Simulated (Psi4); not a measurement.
# CH3F (fluoromethane) at CCSD(T)/def2-TZVPP

What is the energy change on altering one bond length of CH3F (fluoromethane) at CCSD(T)/def2-TZVPP? 

Program for the calculation: Psi4 1.11.

3 further runs of the same task are left out: 2 that didn't finish, 1 set aside as unsound or not needed.

**What is known from experiment.**

The species is fluoromethane, a symmetric top of C₃ᵥ symmetry, and most of the values are compiled ones from reference works. The compiled geometry has a C–F bond of 1.383 Å, a C–H bond of 1.100 Å and an H–C–H angle of 110.6° [6]; a rounded C–F length of 139 pm is also tabulated [10]. Hard X-ray diffraction on the fluid near and above its critical point gave a C–F distance of 1.416 ± 0.008 Å, independent of density [9]. This distance, called an equilibrium one in the source, comes from a Debye-equation fit with a separate displacement parameter [9]. It exceeds the compiled 1.383 Å by 0.033 Å, about four times its stated uncertainty, and is unusually long for this molecule, so it is a poor reference for the free-molecule geometry. The rotational constant B, perpendicular to the symmetry axis, is 25536.12 MHz [8]. An older microwave value of 0.851204 cm⁻¹ [7] is about 0.07% lower on conversion; the former is preferred because it matches the well-established ground-state constant.

The C–F stretch ν₃ of the isolated monomer lies at 1048.6 cm⁻¹ in the infrared [13]. An older compiled value puts the CH₃ deformation ν₂ at 1468 cm⁻¹ [14], but this figure is closer to the degenerate deformation ν₅, which lies slightly above ν₂, so the assignment is doubtful. The electric dipole moment is given as 6.19 × 10⁻³⁰ C m [1], 1.85 D [2] and 1.858 D [3], which agree to within 0.01 D. The mean static polarisability, from the dielectric constant, is 3.30 × 10⁻⁴⁰ C² m² J⁻¹ [1].

Photoelectron spectroscopy gives an adiabatic ionisation energy of 12.54 eV and a vertical one of 13.05 eV for the 2e orbital [4]; another compilation has 12.47 eV for the first ionisation energy [5]. The vertical value is the one to set beside a calculation at the fixed geometry of the neutral molecule. Core-level binding energies from X-ray photoelectron spectroscopy are 293.6 ± 0.2 eV for C 1s and 692.4 ± 0.2 eV for F 1s [11]. The proton affinity is 598.9 kJ/mol [12], and the C–F bond strength, for dissociation into CH₃ and F, is 460 kJ/mol [10]. Relative to a static calculation, anharmonicity lowers the C–F stretch by roughly 20–30 cm⁻¹, zero-point energy lowers the bond strength by roughly 25 kJ/mol, and the dielectric polarisability includes a positive vibrational part beyond the electronic one.

The compiled ¹H NMR shifts of the methyl protons are 4.26 ppm [18], 4.3 ppm [17] and 4.5 ppm [16], and the geminal ²J(H–H) coupling is −9.6 Hz [15]; these are suited only to coarse comparison.

Sources

[1] a printed reference work, on molecular polarisabilities and hyperpolarisabilities of small molecules
[2] a printed reference work, on gas-phase electric dipole moments of small molecules
[3] a printed reference work, on permittivity and dipole moments of gases
[4] a printed reference work, on ionization energies of small gas-phase molecules
[5] a printed reference work, on gas-phase proton affinities and ionisation energies
[6] a printed reference work, on calculated and experimental geometries of small molecules
[7] a printed reference work, on microwave rotational spectroscopy of symmetric top molecules
[8] a printed reference work, on rotational energy levels of symmetric rotor molecules
[9] "The structure of fluid trifluoromethane and methylfluoride" (2000, arXiv:cond-mat/0006157)
[10] a printed reference work, on naming, properties and preparation of alkyl halides
[11] a printed reference work, on core-level binding energies of small gas molecules
[12] a printed reference work, on gas-phase proton affinities of small molecules
[13] a printed reference work, on infrared predissociation spectroscopy of size-selected molecular clusters
[14] a printed reference work, on photoelectron spectra of fluoromethanes and halogenated ethane
[15] a printed reference work, on geminal proton coupling constants in NMR spectroscopy
[16] a printed reference work, on proton NMR chemical shifts of organic groups
[17] a printed reference work, on proton NMR shifts, units and azeotrope tables
[18] a printed reference work, on proton NMR chemical shifts and substituent effects

This is context; the session makes no direct comparison.

## (1) The structure to begin with

CH3F has 5 atoms, charge 0, and is taken as a singlet. SMILES: `CF`. The coordinates come from a PBE0-D4/def2-TZVP relaxation.

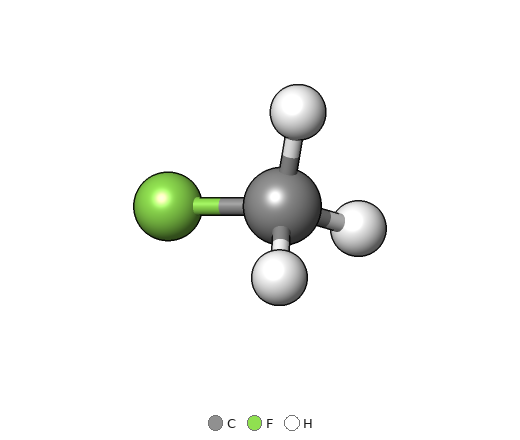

Viewed from a chosen angle; carbon grey, fluorine green, hydrogen white.

## (2) The energy at CCSD(T)/def2-TZVPP

File calc.inp:

```
memory 1600 mb

molecule {
  C
  F 1 R2
  H 1 R3 2 A3
  H 1 R4 3 A4 2 D4
  H 1 R5 3 A5 4 D5

  R2 = 1.376346
  R3 = 1.092286
  A3 = 109.08614
  R4 = 1.092399
  A4 = 109.85294
  D4 = 119.52673
  R5 = 1.092356
  A5 = 109.85749
  D5 = 120.94754
  units angstrom
  symmetry c1
  no_reorient
  no_com
}

set globals {
  puream true
  e_convergence 1e-09
  d_convergence 1e-08
  scf_type pk
  num_frozen_docc 2
}

e, wfn = energy("ccsd(t)/def2-TZVPP", return_wfn=True)
print_variables()
```

Command:

```
psi4 -n 1 calc.inp calc.out
```

calc.out:

```text
[...]
  Running in c1 symmetry.
[...]
  Nuclear repulsion =   37.451250004556719
[...]
  Multiplicity = 1
[...]
  Nalpha       = 9
  Nbeta        = 9
[...]
    Number of basis functions: 104
[...]
   @RHF iter   1:  -139.06780080074569   -5.90910e-01   2.51184e-03 ADIIS/DIIS
[...]
   @RHF iter  10:  -139.10221797574650   -4.66116e-12   3.02664e-09 DIIS
[...]
    Orbital Energies [Eh]
    ---------------------
    Doubly Occupied:
       1A    -26.274194     2A    -11.304706     3A     -1.587138
       4A     -0.952956     5A     -0.695917     6A     -0.695903
       7A     -0.675648     8A     -0.528588     9A     -0.528563
[...]
  @RHF Final Energy:  -139.10221797574650
   => Energetics <=
    Nuclear Repulsion Energy =             37.4512500045567194
    One-Electron Energy =                -266.6197125617684378
    Two-Electron Energy =                  90.0662445814652131
    Total Energy =                       -139.1022179757464983
[...]
 Multipole Moments:
 ------------------------------------------------------------------------------------
     Multipole            Electronic (a.u.)      Nuclear  (a.u.)        Total (a.u.)
 ------------------------------------------------------------------------------------
 L = 1.  Multiply by 2.5417464519 to convert [e a0] to [Debye]
 Dipole X            :          0.0000500           -0.0000459            0.0000041
 Dipole Y            :          0.0001496           -0.0001292            0.0000204
 Dipole Z            :          2.8855845           -3.6801054           -0.7945210
 Magnitude           :                                                    0.7945210
[...]
      * MP2 total energy                      = -139.534336157433671
[...]
      * CCSD total energy                     = -139.551102476899786
[...]
      * CCSD(T) total energy                  = -139.564071762428711
[...]
```

It took 50 s on 1 thread of AMD EPYC 7R43 (Zen 3), shared host; peak memory 1.4 GiB.

## (3) The distorted shape

File job.in:

```
memory 1.6 GB

molecule {
  0 1
  C     -0.06514075    -0.37041845     0.45679594
  F      2.09821772    -1.77524085     0.12344825
  H     -1.70542303    -1.61725974     0.33245196
  H     -0.19804330     1.50422200    -1.45886857
  H     -0.00674821     0.52833530     2.31420775
  units bohr
  symmetry c1
}

set basis def2-TZVPP
set reference rhf
set puream true
set e_convergence 1e-09
set d_convergence 1e-08
set scf_type pk
set num_frozen_docc 2

result, w = energy("ccsd(t)", return_wfn=True)
print_variables()
```

Command:

```
psi4 -i job.in -o job.out -n 1
```

job.out:

```text
[...]
  Running in c1 symmetry.
[...]
  Nuclear repulsion =   36.431437632319401
[...]
  Multiplicity = 1
[...]
  Nalpha       = 9
  Nbeta        = 9
[...]
    Number of basis functions: 104
[...]
   @RHF iter   1:  -139.02203130040792   -6.93003e-01   2.50821e-03 ADIIS/DIIS
[...]
   @RHF iter  10:  -139.05863687764898   -1.25908e-11   8.57018e-09 DIIS
[...]
    Orbital Energies [Eh]
    ---------------------
    Doubly Occupied:
       1A    -26.284974     2A    -11.341593     3A     -1.595721
       4A     -0.936097     5A     -0.704744     6A     -0.691165
       7A     -0.668991     8A     -0.536945     9A     -0.476187
[...]
  @RHF Final Energy:  -139.05863687764898
   => Energetics <=
    Nuclear Repulsion Energy =             36.4314376323194011
    One-Electron Energy =                -264.5073149748585593
    Two-Electron Energy =                  89.0172404648901932
    Total Energy =                       -139.0586368776489792
[...]
 Multipole Moments:
 ------------------------------------------------------------------------------------
     Multipole            Electronic (a.u.)      Nuclear  (a.u.)        Total (a.u.)
 ------------------------------------------------------------------------------------
 L = 1.  Multiply by 2.5417464519 to convert [e a0] to [Debye]
 Dipole X            :          2.4396275           -3.0752392           -0.6356116
 Dipole Y            :         -1.8746820            2.1897627            0.3150807
 Dipole Z            :         -0.0616199            0.2652844            0.2036646
 Magnitude           :                                                    0.7380767
[...]
      * MP2 total energy                      = -139.494722151381609
[...]
      * CCSD total energy                     = -139.512920481980046
[...]
      * CCSD(T) total energy                  = -139.526912947069832
[...]
```

Wall time 51 s (1 thread of AMD EPYC 7R43 (Zen 3), shared host); peak memory 1.4 GiB.

## (4) Summary of results

At CCSD(T)/def2-TZVPP, 2 core orbitals frozen:

```
                                                         quantity          value
                                        first shape: total energy  -139.56407 Eh
                 first shape: HOMO energy (Hartree–Fock orbitals)      -14.38 eV
                 first shape: LUMO energy (Hartree–Fock orbitals)        4.19 eV
               first shape: HOMO–LUMO gap (Hartree–Fock orbitals)       18.57 eV
         first shape: correlation energy (2 core orbitals frozen)     -461.9 mEh
                                      first shape: (T) correction     -12.97 mEh
                                       first shape: T1 diagnostic          0.009
                                    distorted shape: total energy  -139.52691 Eh
             distorted shape: HOMO energy (Hartree–Fock orbitals)      -12.96 eV
             distorted shape: LUMO energy (Hartree–Fock orbitals)        3.68 eV
           distorted shape: HOMO–LUMO gap (Hartree–Fock orbitals)       16.63 eV
     distorted shape: correlation energy (2 core orbitals frozen)     -468.3 mEh
                                  distorted shape: (T) correction     -13.99 mEh
                                   distorted shape: T1 diagnostic          0.011
energy change with the C1–H4 bond stretched from 1.092 to 1.420 Å       1.011 eV
```

In words: With the C1–H4 bond stretched from 1.092 to 1.420 Å the energy rises by 1.01 eV (98 kJ/mol). The first shape isn't relaxed at this level, so the change isn't measured from a minimum. The triples (first shape) make up 2.8 % of the correlation energy. The triples (distorted shape) make up 3.0 % of the correlation energy.
